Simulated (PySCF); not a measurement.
**HBr (hydrogen bromide): PBE/def2-TZVPPD**

What is the vertical ionisation energy of HBr (hydrogen bromide) at PBE/def2-TZVPPD? Input form: a Python script.

The results are computed with PySCF 2.14.0.

**Experimental background.**

Compiled equilibrium bond lengths of gaseous HBr are 0.1414 nm from spectroscopy [12] and 1.4145 Å from microwave spectroscopy [14]; a bond length of 1.41 Å is also tabulated [13]. Rotational constants were obtained from infrared line positions of the gas in an absorption cell, with a grating spectrometer that fully separated the lines of the two bromine isotopes [8]. For H⁷⁹Br, B₀ is 8.3516 ± 0.0001 cm⁻¹ and B₁ is 8.1190 ± 0.0001 cm⁻¹; for H⁸¹Br they are 8.3490 ± 0.0002 and 8.1165 ± 0.0002 cm⁻¹ [8]. The derived equilibrium constant of H⁷⁹Br, Bₑ = 8.4678 ± 0.0001 cm⁻¹ [8], is the one that corresponds to a calculated minimum-energy geometry. A compiled B of 8.46 cm⁻¹ [7] lies close to this equilibrium constant and well above B₀. The same infrared study places the fundamental of H⁷⁹Br at 2558.939 ± 0.001 cm⁻¹, and the first overtone at 5027.378 cm⁻¹ for H⁷⁹Br and 5026.636 cm⁻¹ for H⁸¹Br [8]. It also quotes a third overtone of H⁷⁹Br at 9694.495 cm⁻¹ from earlier photographic work [8]. Anharmonic analysis of the band centres gives a harmonic frequency ωₑ of 2649.855 cm⁻¹ for H⁷⁹Br [8]. Anharmonicity thus lowers the fundamental by about 91 cm⁻¹, and a harmonic calculation belongs beside ωₑ. Of the compiled stretching frequencies, 2558 cm⁻¹ for the vapour [18] matches the fundamental and 2650 cm⁻¹ [12] the harmonic value.

The compiled dissociation energies are 87.5 kcal/mol at 298 K [1], 87 kcal/mol [3] and 362 kJ/mol [2], which agree to within about 4 kJ/mol. A static well depth computed without spin-orbit coupling lies higher than the dissociation energy at absolute zero for two reasons: the zero-point energy of the molecule takes away about 16 kJ/mol, and the spin-orbit stabilisation of the free bromine atom about 15 kJ/mol more. At 298 K, thermal enthalpy restores about 4 kJ/mol. The enthalpy of formation of the gas from the elements is compiled as −36.2 kJ/mol [4, 5] and as −8.66 kcal/mol [6], the same value in different units; at 298 K the reference state of bromine is the liquid, so a calculation that starts from gaseous Br₂ must also include its vaporisation. The permanent dipole moment is compiled as 2.74 × 10⁻³⁰ C m [9], 0.82 D [10] and 0.827 D [11], which agree to about one per cent. Mean polarisability volumes are 3.49 Å³ from molar refraction [16], 3.58 × 10⁻²⁴ cm³ in an older compilation [15] and 3.61 × 10⁻²⁴ cm³ [17]; 1 Å³ equals 10⁻²⁴ cm³, so these values span 0.12 Å³. For the deuterated molecule DBr, the magnitude of the ⁷⁹Br nuclear quadrupole coupling is compiled as 533 MHz [19]. Comparison with a computed electric field gradient also requires the quadrupole moment of the ⁷⁹Br nucleus.

Sources

[1] a printed reference work, on bond dissociation energies of gaseous molecules
[2] a printed reference work, on chemical bonds, bond energies and intermolecular forces
[3] a printed reference work, on electronegativity, bond polarity and oxidation numbers
[4] a printed reference work, on thermochemical and physical properties of inorganic compounds
[5] a printed reference work, on standard thermodynamic data of elements and compounds
[6] a printed reference work, on heats and free energies of formation of compounds
[7] a printed reference work, on rotational energy levels and spectroscopy of linear molecules
[8] "Infrared Spectrum of Hydrobromic Aid" (1960, doi:10.6028/jres.064A.039)
[9] a printed reference work, on preparation and properties of halogens and hydrogen halides
[10] a printed reference work, on bond lengths and dipole moments of small molecules
[11] a printed reference work, on permittivity and dipole moments of gases
[12] a printed reference work, on molecular spectroscopy data for small molecules
[13] a printed reference work, on bond energies and bond lengths of simple molecules
[14] a printed reference work, on bond lengths and angles of gas-phase inorganic molecules
[15] a printed reference work, on heats of formation and intermolecular forces of molecules
[16] a printed reference work, on dipole moments and polarizabilities of small molecules
[17] a printed reference work, on molecular dipole moments, polarizabilities and electron affinities
[18] a printed reference work, on XH stretching frequencies of simple hydrides
[19] a printed reference work, on nuclear quadrupole coupling in diatomic halides

This is context; the session makes no direct comparison.

## (1) The structure to begin with

The species is HBr (2 atoms), meant as a singlet with charge 0. As SMILES, `Br`. Geometry: relaxed at GFN2-xTB.

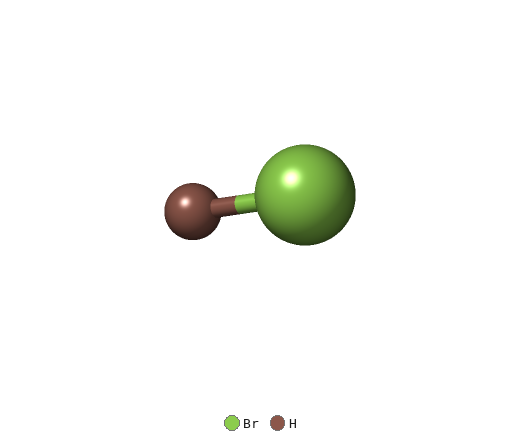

Viewed from a chosen angle; bromine green, hydrogen brown.

## (2) The energy at PBE/def2-TZVPPD

calc.py

```python
# Br
from pyscf import gto, dft

mol = gto.M(
    atom='''
Br    -0.594900     0.214950    -0.300840
H      0.594900    -0.214950     0.300840
''',
    verbose=3,
    spin=0,
    charge=0,
    basis='def2-tzvppd',
    max_memory=1860,
)

mf = dft.RKS(mol)
mf.xc = 'pbe'
mf.conv_tol = 1e-10
mf.grids.level = 4
mf.kernel()
if not mf.converged:
    mf = mf.newton().run(mf.mo_coeff, mf.mo_occ)

energy = mf.e_tot
print('Final energy', energy)
```

Launch:

```sh
$ OMP_NUM_THREADS=1 python calc.py
```

The log of the run:

```text
converged SCF energy = -2574.36909298581
Final energy -2574.369092985809
```

Wall time 2.4 s (1 thread of Intel Xeon Platinum 8375C at 2.90GHz (Ice Lake), shared host); peak memory 0.27 GiB.

## (3) The doublet cation

job.py

```python
from pyscf import gto, dft

mol = gto.M(
    atom=[
    ('Br', (-0.594900, 0.214950, -0.300840)),
    ('H', (0.594900, -0.214950, 0.300840)),
],
    spin=1,
    max_memory=1860,
    charge=1,
    basis='def2-tzvppd',
    verbose=3,
)

mf = dft.UKS(mol)
mf.xc = 'pbe'
mf.conv_tol = 1e-10
mf.grids.level = 4
mf.kernel()
if not mf.converged:
    mf = mf.newton().run(mf.mo_coeff, mf.mo_occ)

etot = mf.e_tot
print('E = %.10f Eh' % etot)
```

Launch:

```sh
$ OMP_NUM_THREADS=1 python job.py
```

The log of the run:

```text
WARN: HOMO -0.664171428882639 >= LUMO -0.663489725382215

converged SCF energy = -2573.93774594915  <S^2> = 0.75252655  2S+1 = 2.002525
E = -2573.9377459492 Eh
```

Wall time 3.6 s (1 thread of Intel Xeon Platinum 8375C at 2.90GHz (Ice Lake), shared host); peak memory 0.28 GiB.

## (4) Results

At PBE/def2-TZVPPD:

| quantity | value |
| --- | --- |
| singlet HBr: total energy | -2574.36909 Eh |
| singlet HBr: dipole moment | 0.81 D |
| singlet HBr: HOMO energy | -7.48 eV |
| singlet HBr: LUMO energy | -1.22 eV |
| singlet HBr: HOMO–LUMO gap | 6.26 eV |
| doublet cation: total energy | -2573.93775 Eh |
| doublet cation: HOMO energy (highest over α and β) | -16.26 eV |
| doublet cation: LUMO energy (lowest over α and β) | -16.02 eV |
| doublet cation: ⟨S²⟩ | 0.753 |
| vertical ionisation energy (to the doublet cation) | 11.738 eV |

In words: Removing an electron at fixed nuclei costs 11.74 eV (1133 kJ/mol). −ε(HOMO) before ionisation, 7.48 eV, is 4.26 eV below this ionisation energy.
